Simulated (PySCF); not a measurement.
# CaF (SMILES [F][Ca]) at UBHLYP/def2-TZVPP

What is the vertical doublet–quartet gap of CaF at UBHLYP/def2-TZVPP? 

Program for the calculation: PySCF 2.14.0.

8 further runs of the same task are left out: 1 that didn't finish, 7 set aside as unsound or not needed.

**Experimental background.**

CaF is a diatomic radical with a ²Σ⁺ ground state. Millimetre and submillimetre absorption by the gas, made by reacting metal vapour with fluorine atoms, gives a compiled rotational constant B₀ of 10.2675 GHz for the main isotopologue [7]. This constant includes zero-point vibration; the equilibrium constant is larger by roughly 0.04 GHz. A compiled equilibrium bond length of 1.967 Å from ultraviolet spectroscopy [4] is too long, by roughly 0.015 Å, to agree with this rotational constant.

Compiled energies for separation into Ca and F are 125 kcal/mol [6] and 127 kcal/mol [5]. Zero-point energy places the dissociation energy at 0 K roughly 0.8 kcal/mol below the depth of the potential well. The compiled enthalpy of formation of the gas is −65.0 kcal/mol at 298.15 K and −64.76 kcal/mol at 0 K [1].

The compiled electronic g-values, expressed as differences from 2, are (20 ± 5) × 10⁻⁴ parallel to the axis and (0 ± 10) × 10⁻⁴ perpendicular to it [3]; they probably come from molecules isolated in a solid matrix, not from the free gas. Because the reference is 2, the parallel value agrees with that of the free electron.

In the lowest level of A ²Π₁/₂ (v′ = 0), the ¹⁹F hyperfine interval between F = 1 and F = 0 is 4.8 ± 1.1 MHz, obtained by fitting a model to laser-induced fluorescence measured over a range of intensities in a pulsed supersonic beam [2].

Sources

[1] a printed reference work, on thermochemical properties of cadmium and calcium compounds
[2] "Lifetime of the A(v'=0) state and Franck-Condon factor of the A-X(0-0) transition of CaF measured by the saturation of laser-induced fluorescence" (2008, arXiv:0809.1150)
[3] a printed reference work, on relativistic calculation of molecular electronic g-tensors
[4] a printed reference work, on gas-phase structures of small inorganic molecules
[5] a printed reference work, on bond energies and atomization of binary compounds
[6] a printed reference work, on flame atomization and dissociation of metal compounds
[7] a printed reference work, on millimeter-wave rotational spectroscopy of metal-containing small molecules

This is context; the session makes no direct comparison.

**1. The structure to begin with**

The species is CaF (2 atoms), meant as a doublet with charge 0. SMILES: `[F][Ca]`. The coordinates come from a PBE0-D4/def2-TZVP relaxation.

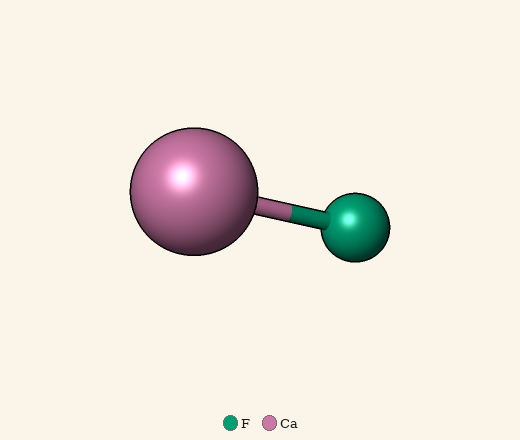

Viewed from a chosen angle; fluorine teal, calcium pink.

**2. A single-point energy at UBHLYP/def2-TZVPP**

The input, input.xyz:

```xyz
2

F      0.000000     0.000000    -0.048360
Ca     0.000000     0.000000     1.901310
```

The input, input.py:

```python
from pyscf import gto, dft

mol = gto.M(
    atom='input.xyz',
    verbose=3,
    spin=1,
    max_memory=1860,
    basis='def2-tzvpp',
)

mf = dft.UKS(mol)
mf.xc = 'bhandhlyp'
mf.conv_tol = 1e-10
mf.grids.level = 5
mf.kernel()
if not mf.converged:
    mf = mf.newton().run(mf.mo_coeff, mf.mo_occ)

etot = mf.e_tot
print('E(%s) = %.9f' % ('BHLYP', etot))
```

Run with:

```sh
OMP_NUM_THREADS=1 python input.py
```

Standard output:

```text
WARN: HOMO -0.155160195467353 >= LUMO -0.15516019546736

converged SCF energy = -777.500650931098  <S^2> = 0.75009205  2S+1 = 2.000092
E(BHLYP) = -777.500650931
```

It took 8.1 s on 1 thread of Arm Neoverse V1, shared host; peak memory 0.33 GiB.

**3. The quartet, same level**

The input, calc.py:

```python
from pyscf import gto, dft

mol = gto.M(
    atom='''
F    0.000000   0.000000  -0.048360
Ca   0.000000   0.000000   1.901310
''',
    charge=0,
    max_memory=1860,
    verbose=3,
    spin=3,
    basis='def2-tzvpp',
)

mf = dft.UKS(mol)
mf.xc = 'bhandhlyp'
mf.grids.level = 5
mf.conv_tol = 1e-10
mf.kernel()
if not mf.converged:
    mf = mf.newton().run(mf.mo_coeff, mf.mo_occ)

e_tot = mf.e_tot
print('Final energy', e_tot)
```

Run with:

```sh
OMP_NUM_THREADS=1 python calc.py
```

Standard output:

```text
WARN: HOMO -0.0123982140976585 >= LUMO -0.612383767718995

WARN: HOMO -0.118102340175945 >= LUMO -0.390129292682033

WARN: HOMO -0.112636782783419 >= LUMO -0.325460482535235

WARN: HOMO -0.11027707827602 >= LUMO -0.324372507248619

WARN: HOMO -0.110337058430929 >= LUMO -0.322182268658125

WARN: HOMO -0.110132135788774 >= LUMO -0.321695013830286

WARN: HOMO -0.110093790696283 >= LUMO -0.321599834305424

WARN: HOMO -0.110070219207728 >= LUMO -0.32160193192594

WARN: HOMO -0.110049202352883 >= LUMO -0.321677495903742

WARN: HOMO -0.110036741626224 >= LUMO -0.321710623844361

WARN: HOMO -0.110030574969223 >= LUMO -0.321725429892425

WARN: HOMO -0.110031223706407 >= LUMO -0.321725569880456

WARN: HOMO -0.110030859027646 >= LUMO -0.321727605577891

WARN: HOMO -0.110030722233894 >= LUMO -0.321726621576651

WARN: HOMO -0.110030656589544 >= LUMO -0.32172659800046

converged SCF energy = -777.1971398753  <S^2> = 3.7524877  2S+1 = 4.0012436
Final energy -777.1971398752995
```

Run time: 9.6 s. Hardware: 1 thread of Arm Neoverse V1, shared host; peak memory 0.32 GiB.

**4. What came out**

Level: UBHLYP/def2-TZVPP.

| quantity | value |
| --- | --- |
| doublet: total energy | -777.50065 Eh |
| doublet: dipole moment | 3.28 D |
| doublet: HOMO energy (highest over α and β) | -4.72 eV |
| doublet: LUMO energy (lowest over α and β) | -1.72 eV |
| doublet: ⟨S²⟩ | 0.750 |
| quartet: total energy | -777.19714 Eh |
| quartet: dipole moment | 2.71 D |
| quartet: HOMO energy (highest over α and β) | -2.99 eV |
| quartet: ⟨S²⟩ | 3.752 |
| vertical energy of the quartet above the doublet | 8.259 eV |

What this shows: At this shape the quartet lies 8.26 eV (797 kJ/mol) above the doublet.
